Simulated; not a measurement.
# Pt: the cost of one run

Computed with an electronic-structure code (DFT PBE, scalar-relativistic, plane waves, PAW, unless a step's input says otherwise).

2 further runs of the same task are left out: 1 that didn't finish, 1 set aside as unsound or not needed.

## Step 1: Starting point

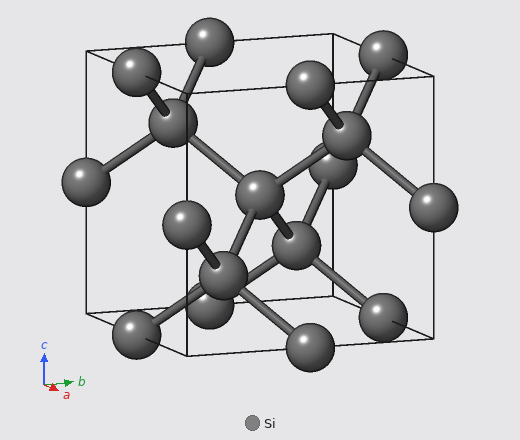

The starting structure, seen slightly off an axis (silicon grey). The cell drawn here is the conventional one.

Structure file:

```
Si
1.0
     0.00000    2.73505    2.73505
     2.73505    0.00000    2.73505
     2.73505    2.73505    0.00000
Si
2
Direct
  0.75000 0.75000 0.75000
  0.50000 0.50000 0.50000
```

It goes back to an entry of the Materials Project.

It is the result of an earlier relaxation at this level (volume 20.46 Å³/atom; gap on the mesh: 0.65 eV).

## Step 2: Pt strained to the base's plane

The (100) plane of Pt is fitted to the (100) plane of Si, a strain of -2.6 % along x and -2.6 % along y; the third vector and the atoms relax.

input.yaml reads:

```yaml
crystal:
  lattice:
    - [3.8679403904, 0.0, 0.0]
    - [0.0, 3.8679403904, 0.0]
    - [-1.9339701952, 0.0, 2.0482780791]
  atoms:
    - { symbol: Pt, position: [0.0, 0.0, 0.0] }
    - { symbol: Pt, position: [0.5, 0.5, 0.0] }
basis:
  ecutwfc: 420
kpoints:
  mp_grid: { grid: [9, 9, 17] }
hamiltonian:
  xc: pbe
scf:
  occupations: { method: gaussian, width: 0.1 }
output:
  forces: true
  stress: true
  eigenvalues: true
relax:
  adjacent_minimum: "off"
  f_tol: 0.01
  max_steps: 50
  cell: { fix: [a, b, gamma], stress_tol: 0.1 }
```

Launch:

```sh
> dft run input.yaml --threads 4 --pin off --max-ram 8192MiB --backend cpu --events-out ev --progress --plain --runs-dir out
```

What time and memory should one allow on 4 threads of Arm Neoverse V1, shared host?

About 15 s, with a peak of 0.5 GiB.
